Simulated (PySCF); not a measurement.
# CaH (SMILES [CaH]): levels of theory compared

We compute a comparison of 6 runs (U-r2SCAN/STO-3G, U-wB97X-V/STO-3G, UPBE/STO-3G, UMP2/STO-3G, ROCCSD(T)/STO-3G, FCI/STO-3G) of CaH. 

The calculation is run with PySCF 2.14.0.

11 further runs of the same task are left out: 11 set aside as unsound or not needed.

**What is known from experiment.**

**Q: Where do the lowest electronic transitions lie?**
A: Laser-induced fluorescence on a cryogenic buffer-gas beam puts the 0-0 line to $A\,^2\Pi_{1/2}$ ($J'=1/2$) at $431.274552$ THz and that to $B\,^2\Sigma^+$ ($N'=0$) at $472.026689$ THz, each within $0.00006$ THz [1]. Both are single lines from the $N''=1$, $J''=3/2$, $F''=2$ level of $X\,^2\Sigma^+$, with the hyperfine structure of the upper states unresolved [1]. They are therefore not band origins.

**Q: What are the vibrational spacings?**
A: Differences between lines of the same experiment give $37.7718$ THz for $v=0$ to $1$ in the ground state and $36.6249$ THz for $v=1$ to $2$, both at $N=1$ [1]. The $v=0$ to $1$ spacing is $38.8393$ THz in $A\,^2\Pi_{1/2}$ and $37.3022$ THz in $B\,^2\Sigma^+$ [1]. A compiled harmonic frequency for the ground state of $^{40}\mathrm{Ca}^{1}\mathrm{H}$ is $1299\ \mathrm{cm^{-1}}$ [3]. This is the number to set beside a harmonic calculation, since anharmonicity lowers the first measured spacing by about $40\ \mathrm{cm^{-1}}$.

**Q: What is known of the geometry?**
A: The compiled equilibrium bond length, from molecular spectroscopy, is $2.0020$ Å [3]. Millimetre-wave absorption, on metal vapour reacted with hydrogen atoms, gives a compiled rotational constant $B_0 = 126.7729$ GHz for the main isotopologue [4]. $B_0$ includes zero-point motion and lies about 1% below the constant of the equilibrium structure.

**Q: What is the enthalpy of formation?**
A: Compiled values for the gas, formed from the elements, are $54.7$ kcal/mol at $298.15$ K and $55$ kcal/mol at 0 K [2].

**Q: What are the electron $g$ values?**
A: The compiled values are $g_\parallel - 2 = (13 \pm 4)\times10^{-4}$ and $g_\perp - 2 = (-34 \pm 4)\times10^{-4}$ [5]. They probably come from electron spin resonance of matrix-isolated molecules rather than of the free gas, so a small matrix shift may be included. They are counted from exactly 2, so a calculated shift from the free-electron value needs about $23\times10^{-4}$ added before comparison.

Sources

[1] "Probing the limits of optical cycling in a predissociative diatomic molecule" (2023, arXiv:2306.01184)
[2] a printed reference work, on thermochemical properties of cadmium and calcium compounds
[3] a printed reference work, on spectroscopic constants of diatomic molecules
[4] a printed reference work, on millimeter-wave rotational spectroscopy of metal-containing small molecules
[5] a printed reference work, on relativistic calculation of molecular electronic g-tensors

The runs below aren't set against these values.

### 1 Starting point

The species is CaH (2 atoms), meant as a doublet with charge 0. As SMILES, `[CaH]`. The Ca1–H2 distance was set to 3.045 Å, away from the relaxed value.

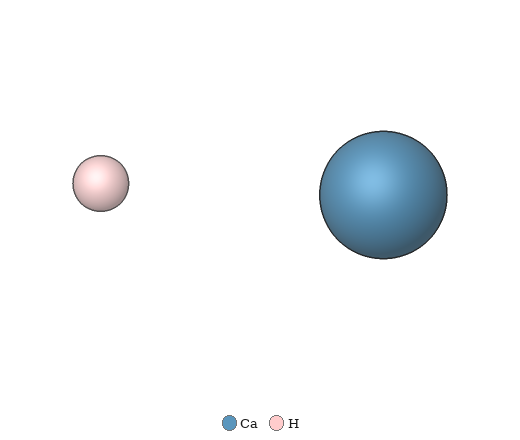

The structure, seen from a chosen angle (calcium blue, hydrogen pink).

### 2 The energy at U-r2SCAN/STO-3G (run 1)

job.py

```python
from pyscf import gto, dft

molecule = gto.M(
    atom='Ca 0.000000 0.000000 -1.014920; H 0.000000 0.000000 2.029880',
    charge=0,
    max_memory=1860,
    verbose=3,
    spin=1,
    basis='sto-3g',
)

calc0 = dft.UKS(molecule, xc='r2scan')
calc0.grids.level = 5
calc0.conv_tol = 1e-10
calc0.kernel()
if not calc0.converged:
    calc0 = calc0.newton().run(calc0.mo_coeff, calc0.mo_occ)

e_final = calc0.e_tot
print('E(%s) = %.9f' % ('R2SCAN', e_final))
```

Command:

```
$ OMP_NUM_THREADS=1 python job.py
```

What it wrote:

```text
converged SCF energy = -671.171671154329  <S^2> = 0.81635619  2S+1 = 2.0652905
E(R2SCAN) = -671.171671154
```

Wall time 3.6 s (1 thread of Intel Xeon Platinum 8488C (Sapphire Rapids), shared host); peak memory 0.18 GiB.

### 3 A single-point energy at U-wB97X-V/STO-3G (run 2)

input.py

```python
from pyscf import gto, dft

system = gto.M(
    atom=[
    ('Ca', (0.000000, 0.000000, -1.014920)),
    ('H', (0.000000, 0.000000, 2.029880)),
],
    charge=0,
    verbose=3,
    spin=1,
    basis='sto-3g',
    max_memory=1860,
)

mf = dft.UKS(system, xc='wb97x-v')
mf.grids.level = 5
mf.nlcgrids.level = 1
mf.conv_tol = 1e-10
mf.kernel()
if not mf.converged:
    mf = mf.newton().run(mf.mo_coeff, mf.mo_occ)

e_tot = mf.e_tot
print(f'total energy: {e_tot:.8f} hartree')
```

Command:

```
$ OMP_NUM_THREADS=1 python input.py
```

What it wrote:

```text
WARN: HOMO -0.11857238717055 >= LUMO -0.118572387170551

converged SCF energy = -671.116686018264  <S^2> = 0.79393865  2S+1 = 2.0434663
total energy: -671.11668602 hartree
```

Run time: 5.7 s. Hardware: 1 thread of Intel Xeon Platinum 8488C (Sapphire Rapids), shared host; peak memory 0.16 GiB.

Runs 3 to 5 aren't shown in full; the table further down has their settings and results.

### 4 The energy at FCI/STO-3G (run 6)

calc.py

```python
from pyscf import gto, mcscf

molecule = gto.M(
    atom=[
    ('Ca', (0.000000, 0.000000, -1.014920)),
    ('H', (0.000000, 0.000000, 2.029880)),
],
    charge=0,
    basis='sto-3g',
    max_memory=1860,
    verbose=3,
    spin=1,
)

calc0 = molecule.ROHF()
calc0.conv_tol = 1e-10
calc0.kernel()
if not calc0.converged:
    calc0 = calc0.newton().run(calc0.mo_coeff, calc0.mo_occ)

cas = mcscf.CASCI(calc0, calc0.mo_coeff.shape[-1] - 5, (molecule.nelec[0] - 5, molecule.nelec[1] - 5))  # full CI above the frozen core
cas.fix_spin_(ss=0.75)
cas.kernel()
e_tot = cas.e_tot
print(f'total energy: {e_tot:.8f} hartree')
```

Command:

```
$ OMP_NUM_THREADS=1 python calc.py
```

What it wrote:

```text
converged SCF energy = -670.45481472972
CASCI E = -670.490637149598  E(CI) = -38.3237704190722  S^2 = 0.7500000
total energy: -670.49063715 hartree
```

Run time: 0.7 s. Hardware: 1 thread of Intel Xeon Platinum 8488C (Sapphire Rapids), shared host; peak memory 0.12 GiB.

### 5 Overview of the runs

| run | level | nlc grid | integration grid | energy (Eh) | dipole moment (D) of the reference | HOMO energy (eV) | LUMO energy (eV) | wall time |
| --- | --- | --- | --- | --- | --- | --- | --- | --- |
| 1 | U-r2SCAN/STO-3G | – | 5 | -671.171671 | 0.86 | -2.33 | 0.29 | 3.6 s |
| 2 | U-wB97X-V/STO-3G | 1 | 5 | -671.116686 | 0.35 | -4.58 | 2.82 | 5.7 s |
| 3 | UPBE/STO-3G | – | 5 | -670.955169 | 0.76 | -2.24 | -0.23 | 1.9 s |
| 4 | UMP2/STO-3G | – | – | -670.475290 | 0.20 | -4.09 | 4.82 | 0.6 s |
| 5 | ROCCSD(T)/STO-3G | – | – | -670.490609 | 0.16 | – | – | 0.68 s |
| 6 | FCI/STO-3G | – | – | -670.490637 | 0.16 | – | – | 0.7 s |

### 6 What came out

| quantity | value |
| --- | --- |
| run 6: total energy | -670.49064 Eh |
| run 6: dipole moment (Hartree–Fock density) | 0.16 D |
| run 6: correlation energy (5 core orbitals frozen) | -35.8 mEh |

Against full CI in this basis: UMP2 +15.3 mEh; ROCCSD(T) +0.0 mEh. Over runs 1, 2, 3 the dipole moment (its size) runs from 0.35 D (U-wB97X-V/STO-3G) to 0.86 D (U-r2SCAN/STO-3G). Totals of different functionals can't be ranked against each other. In runs 1, 2, 3, 4, 5, 6 the basis is minimal, so the values are rough. Spin contamination of the reference: run 4 ⟨S²⟩ = 0.86. All runs together took 13 s, the longest 5.7 s.
